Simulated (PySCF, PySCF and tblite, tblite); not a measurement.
# formamide (CH₃NO): conformers and averaged spectra

Aim: find the conformers of formamide (CH₃NO) (`NC=O`), weigh them, and average their properties.

Computed with tblite 0.8.0 (tight binding) and PySCF 2.14.0 (DFT, with response routines of our own); each step states its level. Atoms count from 0 throughout.

**Experimental background.**

For gaseous formamide, a reference work gives a total dipole moment of 3.73 D [9], and another gives a proton affinity of 822.2 kJ/mol [8]. The compiled adiabatic ionisation energy from photoelectron spectroscopy is 10.13 eV, for removal of an electron from the 10a′ orbital [1]. A second compilation puts the first ionisation energy at 10.16 eV [2]. The vertical energy for the same orbital is 10.32 eV [1]. The 0.19 eV between the vertical and adiabatic values from the photoelectron work is a difference of definition, since only the adiabatic one includes relaxation of the ion's geometry. Deeper vertical ionisations are compiled at 14.18 eV (9a′), 14.75 eV (1a″) and 16.30 eV (8a′) [1]. The one-bond ¹³C–H coupling of the formyl group, from ¹³C NMR, is compiled as 188.3 Hz [10]; such couplings are normally measured in liquids, not in the gas.

The vibrational frequencies below belong to formamide in ices, not to the free molecule. The nearest to isolated conditions come from infrared absorption of formamide diluted in other ices at 15 K. In CO ice the C=O stretch lies at 1717.2 cm⁻¹, the NH₂ scissor at 1588.9 cm⁻¹ and the CH bend at 1393.9 cm⁻¹ [7]. In CO₂ ice the same modes appear at 1703.7, 1591.6 and 1398.0 cm⁻¹, the last being the main peak of its band [7]. A CN-stretch peak at 1277.0 cm⁻¹ in CO₂ ice weakens on warming, which the source takes as indicating the monomer, with a second peak assigned to the dimer [7].

Formamide ice deposited on gold, with some CO₂ as a pollutant, was measured at 15 K by reflection–absorption infrared spectroscopy. It shows the C=O stretch at 1683 cm⁻¹, the C–H stretch at 2886 cm⁻¹ and N–H stretches at 3169 and 3313 cm⁻¹ [5]. The C=O stretch thus differs by 34 cm⁻¹ between this ice and the dilute CO mixture. Stronger hydrogen bonding between formamide molecules is the likely main cause, as it lowers both C=O and N–H stretching frequencies.

Less direct are the bands that grow at 1698, 1390 and 1325 cm⁻¹ when a CO:NH₃ ice, deposited on CsI at 11 K, is irradiated with ultraviolet light. They are assigned to formamide by their match with its bands in a CO:NH₃:NH₂CHO mixture [6].

The thermochemical values are the most doubtful. The gas-phase enthalpy of formation is compiled as −46.5 kcal/mol [3] and as −193.9 kJ/mol [4]. The first is an older value, and both are more negative than the modern one, about −45 kcal/mol. The atomization enthalpy of 546.7 kcal/mol [3] rests on the older value and is therefore probably too large by one or two kcal/mol. A static calculation of the atomization energy should lie above the measured enthalpy by roughly 20 kcal/mol, because zero-point energy outweighs the thermal terms.

Sources

[1] a printed reference work, on ionization energies of small gas-phase molecules
[2] a printed reference work, on gas-phase proton affinities and ionisation energies
[3] a printed reference work, on atomization energies and formation heats of organic molecules
[4] a printed reference work, on standard thermodynamic properties of chemical substances
[5] "Hydrogenation at low temperatures does not always lead to saturation: the case of HNCO" (2015, arXiv:1502.03282)
[6] "Formation of NH2CHO and CH3CHO upon UV photoprocessing of interstellar ice analogs" (2020, arXiv:2004.01151)
[7] "The hunt for formamide in interstellar ices: A toolkit of laboratory infrared spectra in astronomically relevant ice mixtures and comparisons to ISO, Spitzer, and JWST observations" (2023, arXiv:2307.04790)
[8] a printed reference work, on gas-phase proton affinities of small molecules
[9] a printed reference work, on gas-phase electric dipole moments of small molecules
[10] a printed reference work, on carbon-13 NMR shifts and coupling constants

This is context; the session makes no direct comparison.

## (1) The molecule as given

6 atoms, charge 0, multiplicity 1; geometry from: MMFF94s geometry.

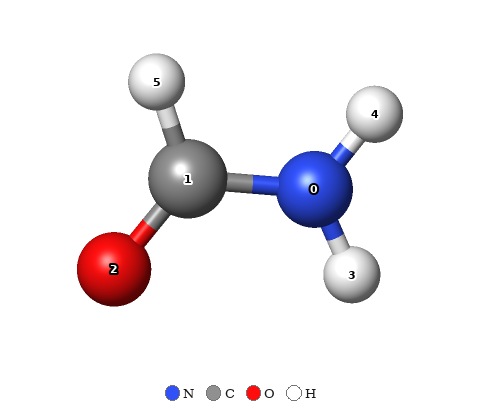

The starting geometry (nitrogen blue, carbon grey, oxygen red, hydrogen white), atoms numbered.

## (2) GFN2-xTB relaxation, conformer 1

Job settings and geometry (Å):

```
{"job": {"xc": "GFN2-xTB", "basis": "xTB", "kind": "relax"}, "charge": 0, "multiplicity": 1}
N     -0.676500    -0.090000     0.058000
C      0.650500     0.103900    -0.071300
O      1.473400    -0.818000    -0.025000
H     -1.026200    -1.024300     0.173500
H     -1.347600     0.673600     0.037600
H      0.929400     1.156700    -0.194300
```

Run with:

```console
> OMP_NUM_THREADS=1 python ens_run.py task.json out
```

The driver reads the study from task.json and runs its stages one after another.

The program printed:

```text
step      E/eV     max force
  0    -289.59370    2.435
  1    -289.59104    3.297
  2    -289.64271    0.382
  3    -289.64408    0.102
  4    -289.64454    0.091
  5    -289.64475    0.060
  6    -289.64492    0.038
  7    -289.64492    0.038
  8    -289.64498    0.029
  9    -289.64507    0.046
 10    -289.64513    0.042
 11    -289.64521    0.048
 12    -289.64531    0.023
 13    -289.64532    0.012
 14    -289.64533    0.014
 15    -289.64534    0.010
 16    -289.64534    0.005
 17    -289.64534    0.006
 18    -289.64534    0.007
 19    -289.64535    0.005
 20    -289.64535    0.002
```

Relaxing gained 0.052 eV and moved the atoms by 0.02 Å on average (rms).

## (3) Shieldings, conformer 1: WP04/pcSseg-1 in benzene

Job settings and geometry (Å):

```
{"job": {"xc": "WP04", "basis": "pcSseg-1", "solvent": "benzene", "kind": "nmr", "pop": true}, "charge": 0, "multiplicity": 1}
N     -0.677154    -0.089942     0.055554
C      0.652672     0.086621    -0.062246
O      1.467157    -0.796027    -0.033601
H     -1.033016    -1.024684     0.178848
H     -1.327397     0.674088     0.031141
H      0.920861     1.151933    -0.191270
```

The program printed:

```text
coarse grid: 5096 points
cycle   1  E = -173.2700180066  dE =  5.150e-01  |g| = 1.081e+00  |ddm| = 2.095e+00
cycle   2  E = -172.3501053397  dE =  9.199e-01  |g| = 2.291e+00  |ddm| = 2.746e+00
cycle   3  E = -173.4482913190  dE = -1.098e+00  |g| = 3.786e-01  |ddm| = 2.381e+00
cycle   4  E = -173.4734140504  dE = -2.512e-02  |g| = 1.739e-01  |ddm| = 3.114e-01
cycle   5  E = -173.4789994075  dE = -5.585e-03  |g| = 3.653e-02  |ddm| = 9.708e-02
cycle   6  E = -173.4792966010  dE = -2.972e-04  |g| = 8.502e-03  |ddm| = 2.859e-02
cycle   7  E = -173.4793129805  dE = -1.638e-05  |g| = 1.010e-03  |ddm| = 6.451e-03
cycle   8  E = -173.4793131867  dE = -2.062e-07  |g| = 9.985e-05  |ddm| = 7.862e-04
final grid: 49528 points
cycle   9  E = -173.5160957979  dE = -1.352e-05  |g| = 8.359e-03  |ddm| = 1.234e-02
cycle  10  E = -173.5160474349  dE =  4.836e-05  |g| = 1.792e-02  |ddm| = 1.424e-02
cycle  11  E = -173.5161086073  dE = -6.117e-05  |g| = 1.680e-03  |ddm| = 1.078e-02
cycle  12  E = -173.5161091302  dE = -5.229e-07  |g| = 2.305e-04  |ddm| = 1.122e-03
cycle  13  E = -173.5161091390  dE = -8.890e-09  |g| = 1.280e-04  |ddm| = 2.076e-04
cycle  14  E = -173.5161091424  dE = -3.400e-09  |g| = 1.602e-05  |ddm| = 6.887e-05
cycle  15  E = -173.5161091425  dE = -5.315e-11  |g| = 2.152e-06  |ddm| = 1.115e-05
converged SCF energy = -173.5161091425

GIAO shielding tensors (ppm)
atom      isotropic    diamagn.    paramagn.     s11        s22        s33       span
  0 N      132.676     323.907    -191.230     25.010    151.064    221.955    196.946
  1 C       12.987     246.663    -233.676    -84.414     35.035     88.340    172.754
  2 O      -69.243     401.588    -470.830   -339.313   -190.414    321.999    661.311
  3 H       26.990      31.361      -4.372     23.610     23.689     33.670     10.060
  4 H       26.681      31.416      -4.735     23.636     24.718     31.689      8.052
  5 H       24.124      28.372      -4.248     21.161     24.302     26.909      5.748
```

Wall time 2.9 s (1 thread of AMD EPYC 9R14, shared host); peak memory 0.33 GiB.

In short: HOMO -8.73 eV, LUMO -1.56 eV; dipole 4.50 D.

## (4) Single-point energy, conformer 1: B3LYP/def2-TZVP in benzene

Job settings and geometry (Å):

```
{"job": {"xc": "B3LYP", "basis": "def2-TZVP", "solvent": "benzene", "kind": "sp"}, "charge": 0, "multiplicity": 1}
N     -0.677154    -0.089942     0.055554
C      0.652672     0.086621    -0.062246
O      1.467157    -0.796027    -0.033601
H     -1.033016    -1.024684     0.178848
H     -1.327397     0.674088     0.031141
H      0.920861     1.151933    -0.191270
```

The program printed:

```text
coarse grid: 5096 points
cycle   1  E = -169.8463521506  dE =  4.865e-01  |g| = 8.496e-01  |ddm| = 1.802e+00
cycle   2  E = -169.2720385234  dE =  5.743e-01  |g| = 1.878e+00  |ddm| = 3.237e+00
cycle   3  E = -169.9736368197  dE = -7.016e-01  |g| = 2.004e-01  |ddm| = 2.790e+00
cycle   4  E = -169.9797883371  dE = -6.152e-03  |g| = 1.072e-01  |ddm| = 1.501e-01
cycle   5  E = -169.9819568368  dE = -2.168e-03  |g| = 1.474e-02  |ddm| = 5.224e-02
cycle   6  E = -169.9820020437  dE = -4.521e-05  |g| = 4.795e-03  |ddm| = 1.169e-02
cycle   7  E = -169.9820070395  dE = -4.996e-06  |g| = 7.358e-04  |ddm| = 4.921e-03
final grid: 49528 points
cycle   8  E = -169.9783968515  dE = -1.918e-05  |g| = 5.975e-03  |ddm| = 2.348e-02
cycle   9  E = -169.9783793605  dE =  1.749e-05  |g| = 1.130e-02  |ddm| = 8.138e-03
cycle  10  E = -169.9784033098  dE = -2.395e-05  |g| = 1.427e-03  |ddm| = 6.503e-03
cycle  11  E = -169.9784036740  dE = -3.642e-07  |g| = 1.978e-04  |ddm| = 1.267e-03
cycle  12  E = -169.9784036792  dE = -5.190e-09  |g| = 1.074e-04  |ddm| = 1.413e-04
cycle  13  E = -169.9784036815  dE = -2.372e-09  |g| = 1.414e-05  |ddm| = 6.304e-05
cycle  14  E = -169.9784036816  dE = -3.877e-11  |g| = 2.572e-06  |ddm| = 9.647e-06
converged SCF energy = -169.9784036816
```

Run time: 1.4 s. Hardware: 1 thread of AMD EPYC 9R14, shared host; peak memory 0.43 GiB.

This run: HOMO -7.42 eV, LUMO 0.39 eV; dipole 4.46 D.

## (5) Couplings, conformer 1: B3LYP/pcJ-1

Changed since step 4:

```diff
@@ -1,2 +1,2 @@
-{"job": {"xc": "B3LYP", "basis": "def2-TZVP", "solvent": "benzene", "kind": "sp"}, "charge": 0, "multiplicity": 1}
+{"job": {"xc": "B3LYP", "basis": "pcJ-1", "kind": "j"}, "charge": 0, "multiplicity": 1}
 N     -0.677154    -0.089942     0.055554
```

The program printed:

```text
coarse grid: 5096 points
cycle   1  E = -169.7340874334  dE =  4.891e-01  |g| = 8.568e-01  |ddm| = 1.901e+00
cycle   2  E = -168.9855549158  dE =  7.485e-01  |g| = 2.071e+00  |ddm| = 2.659e+00
cycle   3  E = -169.8659897852  dE = -8.804e-01  |g| = 2.121e-01  |ddm| = 2.239e+00
cycle   4  E = -169.8721358501  dE = -6.146e-03  |g| = 1.333e-01  |ddm| = 1.940e-01
cycle   5  E = -169.8754463728  dE = -3.311e-03  |g| = 1.639e-02  |ddm| = 6.819e-02
cycle   6  E = -169.8754970048  dE = -5.063e-05  |g| = 6.164e-03  |ddm| = 1.223e-02
cycle   7  E = -169.8755055795  dE = -8.575e-06  |g| = 1.056e-03  |ddm| = 5.430e-03
final grid: 49528 points
cycle   8  E = -169.9062641465  dE = -5.996e-05  |g| = 7.327e-03  |ddm| = 8.912e-03
cycle   9  E = -169.9062330657  dE =  3.108e-05  |g| = 1.476e-02  |ddm| = 1.192e-02
cycle  10  E = -169.9062732763  dE = -4.021e-05  |g| = 1.499e-03  |ddm| = 9.203e-03
cycle  11  E = -169.9062736704  dE = -3.941e-07  |g| = 4.020e-04  |ddm| = 1.284e-03
cycle  12  E = -169.9062736953  dE = -2.493e-08  |g| = 1.281e-04  |ddm| = 2.373e-04
cycle  13  E = -169.9062736988  dE = -3.466e-09  |g| = 1.578e-05  |ddm| = 7.787e-05
cycle  14  E = -169.9062736988  dE = -5.201e-11  |g| = 1.976e-06  |ddm| = 1.460e-05
converged SCF energy = -169.9062736988

Indirect spin-spin couplings (Hz)
  i      j    bonds     total        FC       PSO       DSO        SD
  0 N    1 C    1    -16.762   -20.156     3.463    -0.090     0.021
  0 N    2 O    2      0.140     1.945    -2.852    -0.030     1.077
  0 N    3 H    1    -93.277   -90.408    -2.285    -0.286    -0.298
  0 N    4 H    1    -95.898   -92.789    -2.475    -0.271    -0.363
  0 N    5 H    2    -22.049   -22.520     0.323     0.157    -0.008
  1 C    2 O    1     24.825    13.323    13.530    -0.062    -1.966
  1 C    3 H    2     -1.966    -0.581    -0.573    -0.649    -0.163
  1 C    4 H    2      6.371     7.616    -0.485    -0.699    -0.061
  1 C    5 H    1    191.060   190.206    -0.539     1.105     0.287
  2 O    3 H    3      1.420    -0.774     1.627     0.143     0.424
  2 O    4 H    3     -0.932    -2.488     0.919     0.502     0.135
  2 O    5 H    2     -7.153    -8.813     1.379     0.444    -0.163
  3 H    4 H    2      6.210     5.544     6.832    -6.162    -0.005
  3 H    5 H    3     14.650    15.007     3.866    -4.204    -0.018
  4 H    5 H    3      0.918     1.129     0.248    -0.606     0.146
```

It took 3.2 s on 1 thread of AMD EPYC 9R14, shared host; peak memory 0.4 GiB.

Key values: HOMO -7.24 eV, LUMO 0.57 eV; dipole 3.97 D.

## (6) Averages: properties at WP04/pcSseg-1 in benzene

Job settings and geometry (Å):

```
{"job": {"study": "conf", "smiles": "NC=O", "search": {"seed": 9637, "n_embed": 60, "ff_keep": 14, "window": 3.0, "nmax": 10, "temps": [150, 200, 250, 298.15, 400], "t_ref": 298.15, "order": 0.002}, "level": {"nmr": {"xc": "WP04", "basis": "pcSseg-1", "solvent": "benzene"}, "sp": {"xc": "B3LYP", "basis": "def2-TZVP", "solvent": "benzene"}, "j": {"xc": "B3LYP", "basis": "pcJ-1"}}, "kind": "conf"}, "charge": 0, "multiplicity": 1}
N     -0.677154    -0.089942     0.055554
C      0.652672     0.086621    -0.062246
O      1.467157    -0.796027    -0.033601
H     -1.033016    -1.024684     0.178848
H     -1.327397     0.674088     0.031141
H      0.920861     1.151933    -0.191270
```

The program printed:

```text
conformer  sym    E(xTB)   E(DFT)   G(298.15 K)  weight  dipole/D
    1     Cs      0.000    0.000    0.000   1.0000    4.460

mean shielding (ppm) by class
class atoms           150 K      200 K      250 K   298.15 K      400 K
  0 N  0            132.676    132.676    132.676    132.676    132.676
  1 C  1             12.987     12.987     12.987     12.987     12.987
  2 O  2            -69.243    -69.243    -69.243    -69.243    -69.243
  3 H  3,4           26.835     26.835     26.835     26.835     26.835
  4 H  5             24.124     24.124     24.124     24.124     24.124
```

The search (ETKDG, MMFF94s, GFN2-xTB) embedded 60 structures, kept 1 distinct ones after the force field and 1 after xTB; 1 was carried on (window 3.0 kcal/mol at the search's own energies). Energies: B3LYP/def2-TZVP in benzene with D3(BJ).

Conformer by conformer (298 K):

```
no.  group  mirror pair  ΔE xTB  ΔE DFT    ΔG  weight (%)  μ (D)  H3–N0–C1–O2 (°)        A, B, C (GHz)
  1     Cs           no    0.00    0.00  0.00       100.0   4.46                0  74.38, 11.55, 10.00
```

Energies in kcal/mol. ΔG holds xTB vibrations and rotation, symmetry numbers and mirror pairs.

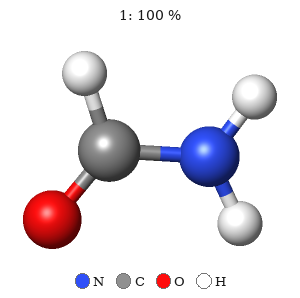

The one conformer.

Shifts against references run at the same level (¹³C TMS 175.5, ¹H TMS 31.99 ppm of shielding), by class of atoms, at 298 K:

```
 atoms                           environment    average
    C1                 amide carbonyl carbon      162.5
    H5  hydrogen on an amide carbonyl carbon       7.86
H3, H4    hydrogen on an amide-type nitrogen       5.15
    N0                   amide-type nitrogen  132.7 (σ)
    O2            amide-type carbonyl oxygen  -69.2 (σ)
```

Couplings (Hz, B3LYP/pcJ-1; one pair named for each class), from conformers that hold 100 % of the weight:

```
 pair  bonds  average
C1–H5      1    191.1
N0–H3      1    -94.6
C1–O2      1     24.8
N0–C1      1    -16.8
N0–H5      2    -22.1
O2–H5      2     -7.2
H3–H4      2      6.2
C1–H3      2      2.2
H3–H5      3      7.8
```

Effective distances for nuclear Overhauser effects, ⟨r⁻⁶⟩^(−1/6) over all pairs of two classes (Å): H3···H5 2.50.

## (7) Shieldings, conformer 1: wB97X-D/aug-cc-pVDZ

Changed since step 5:

```diff
@@ -1,2 +1,2 @@
-{"job": {"xc": "B3LYP", "basis": "pcJ-1", "kind": "j"}, "charge": 0, "multiplicity": 1}
+{"job": {"xc": "wB97X-D", "basis": "aug-cc-pVDZ", "kind": "nmr", "pop": false}, "charge": 0, "multiplicity": 1}
 N     -0.677154    -0.089942     0.055554
```

The program printed:

```text
coarse grid: 5096 points
cycle   1  E = -169.7191586343  dE =  5.409e-01  |g| = 8.188e-01  |ddm| = 4.660e+00
cycle   2  E = -169.5259580993  dE =  1.932e-01  |g| = 1.339e+00  |ddm| = 2.279e+00
cycle   3  E = -169.8608601261  dE = -3.349e-01  |g| = 7.952e-02  |ddm| = 1.364e+00
cycle   4  E = -169.8618600616  dE = -9.999e-04  |g| = 4.637e-02  |ddm| = 1.639e-01
cycle   5  E = -169.8623104871  dE = -4.504e-04  |g| = 6.135e-03  |ddm| = 6.645e-02
cycle   6  E = -169.8623272123  dE = -1.673e-05  |g| = 2.081e-03  |ddm| = 1.685e-02
cycle   7  E = -169.8623295331  dE = -2.321e-06  |g| = 7.118e-04  |ddm| = 6.385e-03
final grid: 49528 points
cycle   8  E = -169.8657981168  dE = -4.018e-05  |g| = 6.174e-03  |ddm| = 8.421e-02
cycle   9  E = -169.8657975561  dE =  5.607e-07  |g| = 7.053e-03  |ddm| = 1.862e-02
cycle  10  E = -169.8658071326  dE = -9.576e-06  |g| = 9.072e-04  |ddm| = 8.898e-03
cycle  11  E = -169.8658072890  dE = -1.564e-07  |g| = 4.508e-04  |ddm| = 1.549e-03
cycle  12  E = -169.8658073454  dE = -5.644e-08  |g| = 8.251e-05  |ddm| = 9.993e-04
cycle  13  E = -169.8658073482  dE = -2.774e-09  |g| = 2.911e-05  |ddm| = 1.991e-04
cycle  14  E = -169.8658073488  dE = -5.709e-10  |g| = 4.170e-06  |ddm| = 1.155e-04
converged SCF energy = -169.8658073488

GIAO shielding tensors (ppm)
atom      isotropic    diamagn.    paramagn.     s11        s22        s33       span
  0 N      167.413     285.454    -118.041     72.462    179.470    250.307    177.845
  1 C       40.321     246.428    -206.107    -53.197     60.488    113.673    166.870
  2 O      -41.508     390.518    -432.026   -309.556   -151.576    336.607    646.163
  3 H       27.102      32.630      -5.528     23.379     24.385     33.541     10.162
  4 H       27.053      32.771      -5.718     24.196     24.856     32.106      7.910
  5 H       23.333      29.893      -6.560     20.429     23.611     25.959      5.529
```

It took 2.4 s on 1 thread of AMD EPYC 9R14, shared host; peak memory 0.41 GiB.

This run: HOMO -9.59 eV, LUMO 0.77 eV; dipole 3.99 D.

## (8) Single-point energy, conformer 1: TPSS/6-311G**

Changed since step 7:

```diff
@@ -1,2 +1,2 @@
-{"job": {"xc": "wB97X-D", "basis": "aug-cc-pVDZ", "kind": "nmr", "pop": false}, "charge": 0, "multiplicity": 1}
+{"job": {"xc": "TPSS", "basis": "6-311G**", "kind": "sp"}, "charge": 0, "multiplicity": 1}
 N     -0.677154    -0.089942     0.055554
```

The program printed:

```text
coarse grid: 22896 points
cycle   1  E = -169.8069659362  dE =  4.904e-01  |g| = 9.054e-01  |ddm| = 1.850e+00
cycle   2  E = -167.9441511955  dE =  1.863e+00  |g| = 2.784e+00  |ddm| = 4.777e+00
cycle   3  E = -169.9280157646  dE = -1.984e+00  |g| = 3.915e-01  |ddm| = 4.548e+00
cycle   4  E = -169.9489422632  dE = -2.093e-02  |g| = 2.768e-01  |ddm| = 4.081e-01
cycle   5  E = -169.9641965853  dE = -1.525e-02  |g| = 3.062e-02  |ddm| = 1.434e-01
cycle   6  E = -169.9644062704  dE = -2.097e-04  |g| = 1.088e-02  |ddm| = 2.625e-02
cycle   7  E = -169.9644361854  dE = -2.991e-05  |g| = 2.282e-03  |ddm| = 1.105e-02
cycle   8  E = -169.9644372446  dE = -1.059e-06  |g| = 3.859e-04  |ddm| = 1.668e-03
final grid: 49528 points
cycle   9  E = -169.9644518579  dE =  4.154e-09  |g| = 4.390e-04  |ddm| = 6.967e-04
cycle  10  E = -169.9644516484  dE =  2.095e-07  |g| = 1.117e-03  |ddm| = 9.711e-04
cycle  11  E = -169.9644518951  dE = -2.467e-07  |g| = 1.432e-04  |ddm| = 7.679e-04
cycle  12  E = -169.9644518992  dE = -4.085e-09  |g| = 3.281e-05  |ddm| = 1.361e-04
cycle  13  E = -169.9644518994  dE = -1.879e-10  |g| = 6.081e-06  |ddm| = 1.995e-05
converged SCF energy = -169.9644518994
```

Run time: 2.1 s. Hardware: 1 thread of AMD EPYC 9R14, shared host; peak memory 0.41 GiB.

Key values: HOMO -5.81 eV, LUMO 0.00 eV; dipole 3.78 D.

## (9) Averages: properties at wB97X-D/aug-cc-pVDZ

Job settings and geometry (Å):

```
{"job": {"study": "conf", "smiles": "NC=O", "search": {"seed": 9637, "n_embed": 60, "ff_keep": 14, "window": 3.0, "nmax": 10, "temps": [150, 200, 250, 298.15, 400], "t_ref": 298.15, "order": 0.002}, "level": {"nmr": {"xc": "wB97X-D", "basis": "aug-cc-pVDZ"}, "sp": {"xc": "TPSS", "basis": "6-311G**"}, "change": "wB97X-D/aug-cc-pVDZ; energies TPSS/6-311G**", "top": 4}, "kind": "conf"}, "charge": 0, "multiplicity": 1}
N     -0.677154    -0.089942     0.055554
C      0.652672     0.086621    -0.062246
O      1.467157    -0.796027    -0.033601
H     -1.033016    -1.024684     0.178848
H     -1.327397     0.674088     0.031141
H      0.920861     1.151933    -0.191270
```

The program printed:

```text
conformer  sym    E(xTB)   E(DFT)   G(298.15 K)  weight  dipole/D
    1     Cs      0.000    0.000    0.000   1.0000    3.780

mean shielding (ppm) by class
class atoms           150 K      200 K      250 K   298.15 K      400 K
  0 N  0            167.413    167.413    167.413    167.413    167.413
  1 C  1             40.321     40.321     40.321     40.321     40.321
  2 O  2            -41.508    -41.508    -41.508    -41.508    -41.508
  3 H  3,4           27.077     27.077     27.077     27.077     27.077
  4 H  5             23.333     23.333     23.333     23.333     23.333
```

Against the first level, at 298 K (shieldings, ppm; largest changes first):

```
 atoms  WP04/pcSseg-1 in benzene  wB97X-D/aug-cc-pVDZ  change
    N0                     132.7                167.4   +34.7
    O2                     -69.2                -41.5   +27.7
    C1                      13.0                 40.3   +27.3
    H5                     24.12                23.33   -0.79
H3, H4                     26.84                27.08   +0.24
```

Weights: from B3LYP/def2-TZVP in benzene energies 1: 100 %; from TPSS/6-311G** energies 1: 100 % (with a dispersion term where the level has one and the same thermal terms, so they don't follow from the SCF energies alone).

## (10) What came out

| quantity | value |
| --- | --- |
| conformers | 1; the first in weight is no. 1 (Cs), 100 % at 298 K |
| root-mean-square dipole | 4.46 D |
| averaged ¹³C shifts (WP04/pcSseg-1 in benzene) | 162.5 ppm |
| averaged ¹H shifts (WP04/pcSseg-1 in benzene) | 7.86, 5.15 ppm |

**Reading.** The search found one conformer in the window, so the averages are its own values. Where an open-chain amide-type bond turns slowly on the NMR time scale, such averages don't hold. Protons on O, N, S or Se exchange and bind to solvent, so their values hold for the lone molecule only. Between WP04/pcSseg-1 in benzene and wB97X-D/aug-cc-pVDZ, N0 changes most, by 34.7 ppm of raw shielding.
